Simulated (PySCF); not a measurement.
**CH3NO (formamide) at HF/cc-pVDZ (max memory mb 1860)**

Aim: the vertical ionisation energy of CH3NO (formamide) at HF/cc-pVDZ (max memory mb 1860), from 2 runs. The job is set up through a Python script.

Program for the calculation: PySCF 2.14.0.

**Experimental background.**

For gaseous formamide, a reference work gives a total dipole moment of 3.73 D [9], and another gives a proton affinity of 822.2 kJ/mol [8]. The compiled adiabatic ionisation energy from photoelectron spectroscopy is 10.13 eV, for removal of an electron from the 10a′ orbital [1]. A second compilation puts the first ionisation energy at 10.16 eV [2]. The vertical energy for the same orbital is 10.32 eV [1]. The 0.19 eV between the vertical and adiabatic values from the photoelectron work is a difference of definition, since only the adiabatic one includes relaxation of the ion's geometry. Deeper vertical ionisations are compiled at 14.18 eV (9a′), 14.75 eV (1a″) and 16.30 eV (8a′) [1]. The one-bond ¹³C–H coupling of the formyl group, from ¹³C NMR, is compiled as 188.3 Hz [10]; such couplings are normally measured in liquids, not in the gas.

The vibrational frequencies below belong to formamide in ices, not to the free molecule. The nearest to isolated conditions come from infrared absorption of formamide diluted in other ices at 15 K. In CO ice the C=O stretch lies at 1717.2 cm⁻¹, the NH₂ scissor at 1588.9 cm⁻¹ and the CH bend at 1393.9 cm⁻¹ [7]. In CO₂ ice the same modes appear at 1703.7, 1591.6 and 1398.0 cm⁻¹, the last being the main peak of its band [7]. A CN-stretch peak at 1277.0 cm⁻¹ in CO₂ ice weakens on warming, which the source takes as indicating the monomer, with a second peak assigned to the dimer [7].

Formamide ice deposited on gold, with some CO₂ as a pollutant, was measured at 15 K by reflection–absorption infrared spectroscopy. It shows the C=O stretch at 1683 cm⁻¹, the C–H stretch at 2886 cm⁻¹ and N–H stretches at 3169 and 3313 cm⁻¹ [5]. The C=O stretch thus differs by 34 cm⁻¹ between this ice and the dilute CO mixture. Stronger hydrogen bonding between formamide molecules is the likely main cause, as it lowers both C=O and N–H stretching frequencies.

Less direct are the bands that grow at 1698, 1390 and 1325 cm⁻¹ when a CO:NH₃ ice, deposited on CsI at 11 K, is irradiated with ultraviolet light. They are assigned to formamide by their match with its bands in a CO:NH₃:NH₂CHO mixture [6].

The thermochemical values are the most doubtful. The gas-phase enthalpy of formation is compiled as −46.5 kcal/mol [3] and as −193.9 kJ/mol [4]. The first is an older value, and both are more negative than the modern one, about −45 kcal/mol. The atomization enthalpy of 546.7 kcal/mol [3] rests on the older value and is therefore probably too large by one or two kcal/mol. A static calculation of the atomization energy should lie above the measured enthalpy by roughly 20 kcal/mol, because zero-point energy outweighs the thermal terms.

Sources

[1] a printed reference work, on ionization energies of small gas-phase molecules
[2] a printed reference work, on gas-phase proton affinities and ionisation energies
[3] a printed reference work, on atomization energies and formation heats of organic molecules
[4] a printed reference work, on standard thermodynamic properties of chemical substances
[5] "Hydrogenation at low temperatures does not always lead to saturation: the case of HNCO" (2015, arXiv:1502.03282)
[6] "Formation of NH2CHO and CH3CHO upon UV photoprocessing of interstellar ice analogs" (2020, arXiv:2004.01151)
[7] "The hunt for formamide in interstellar ices: A toolkit of laboratory infrared spectra in astronomically relevant ice mixtures and comparisons to ISO, Spitzer, and JWST observations" (2023, arXiv:2307.04790)
[8] a printed reference work, on gas-phase proton affinities of small molecules
[9] a printed reference work, on gas-phase electric dipole moments of small molecules
[10] a printed reference work, on carbon-13 NMR shifts and coupling constants

This is context; the session makes no direct comparison.

### 1 The molecule

CH3NO has 6 atoms, charge 0, and is taken as a singlet. As SMILES, `NC=O`. The coordinates come from a PBE0-D4/def2-TZVP relaxation.

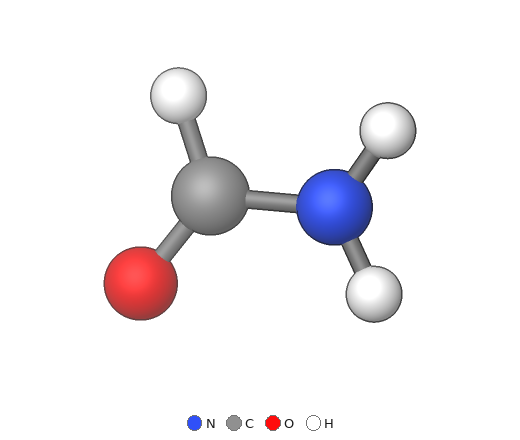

The structure, seen from a chosen angle (nitrogen blue, carbon grey, oxygen red, hydrogen white).

### 2 The energy at HF/cc-pVDZ (max memory mb 1860)

run.py reads:

```python
from pyscf import gto

mol = gto.M(
    atom='''
N    0.135720  -0.591040  -0.333010
C   -0.134250   0.561630   0.317700
O   -1.227890   0.902670   0.694540
H   -0.614220  -1.231790  -0.531520
H    1.068760  -0.819560  -0.622490
H    0.771890   1.178090   0.474790
''',
    verbose=3,
    basis='cc-pvdz',
    max_memory=1860,
)

mf = mol.RHF()
mf.conv_tol = 1e-10
mf.kernel()
if not mf.converged:
    mf = mf.newton().run(mf.mo_coeff, mf.mo_occ)

energy = mf.e_tot
print('Final energy', energy)
```

The run is started by

```
$ OMP_NUM_THREADS=1 python run.py
```

The program printed:

```text
converged SCF energy = -168.94849590554
Final energy -168.9484959055399
```

Run time: 1.3 s. Hardware: 1 thread of Arm Neoverse N1, shared host; peak memory 0.13 GiB.

### 3 The doublet cation, same level

job.py reads:

```python
from pyscf import gto, scf

mol = gto.M(
    atom='''
N      0.256474    -1.116904    -0.629298
C     -0.253696     1.061327     0.600366
O     -2.320376     1.705799     1.312490
H     -1.160708    -2.327746    -1.004427
H      2.019664    -1.548744    -1.176336
H      1.458661     2.226267     0.897223
''',
    charge=1,
    basis='cc-pvdz',
    unit='bohr',
    verbose=3,
    max_memory=1860,
    spin=1,
)

calc0 = scf.UHF(mol)
calc0.conv_tol = 1e-10
calc0.kernel()
if not calc0.converged:
    calc0 = calc0.newton().run(calc0.mo_coeff, calc0.mo_occ)

e_tot = calc0.e_tot
print('E(%s) = %.9f' % ('HF', e_tot))
```

The run is started by

```
$ OMP_NUM_THREADS=1 python job.py
```

The program printed:

```text
converged SCF energy = -168.618091268495  <S^2> = 0.9844342  2S+1 = 2.2221019
E(HF) = -168.618091268
```

Wall time 1.4 s (1 thread of Arm Neoverse N1, shared host); peak memory 0.11 GiB.

### 4 Summary of results

At HF/cc-pVDZ (max memory mb 1860):

| quantity | value |
| --- | --- |
| singlet CH3NO: total energy | -168.94850 Eh |
| singlet CH3NO: dipole moment | 4.14 D |
| singlet CH3NO: HOMO energy | -11.23 eV |
| singlet CH3NO: LUMO energy | 4.79 eV |
| singlet CH3NO: HOMO–LUMO gap | 16.01 eV |
| doublet cation: total energy | -168.61809 Eh |
| doublet cation: HOMO energy (highest over α and β) | -19.99 eV |
| doublet cation: LUMO energy (lowest over α and β) | -7.09 eV |
| doublet cation: ⟨S²⟩ | 0.984 |
| vertical ionisation energy (to the doublet cation) | 8.991 eV |

**Reading.** The vertical ionisation energy comes to 8.99 eV (867 kJ/mol). The negative HOMO energy of the first species, 11.23 eV, lies 2.23 eV above that difference. Mulliken charges (singlet CH3NO) run from -0.39 on O3 to +0.36 on C2. ⟨S²⟩ (doublet cation) is 0.98 where a pure doublet has 0.75: the reference is spin-contaminated. Mulliken charges (doublet cation) run from -0.04 on O3 to +0.31 on C2.
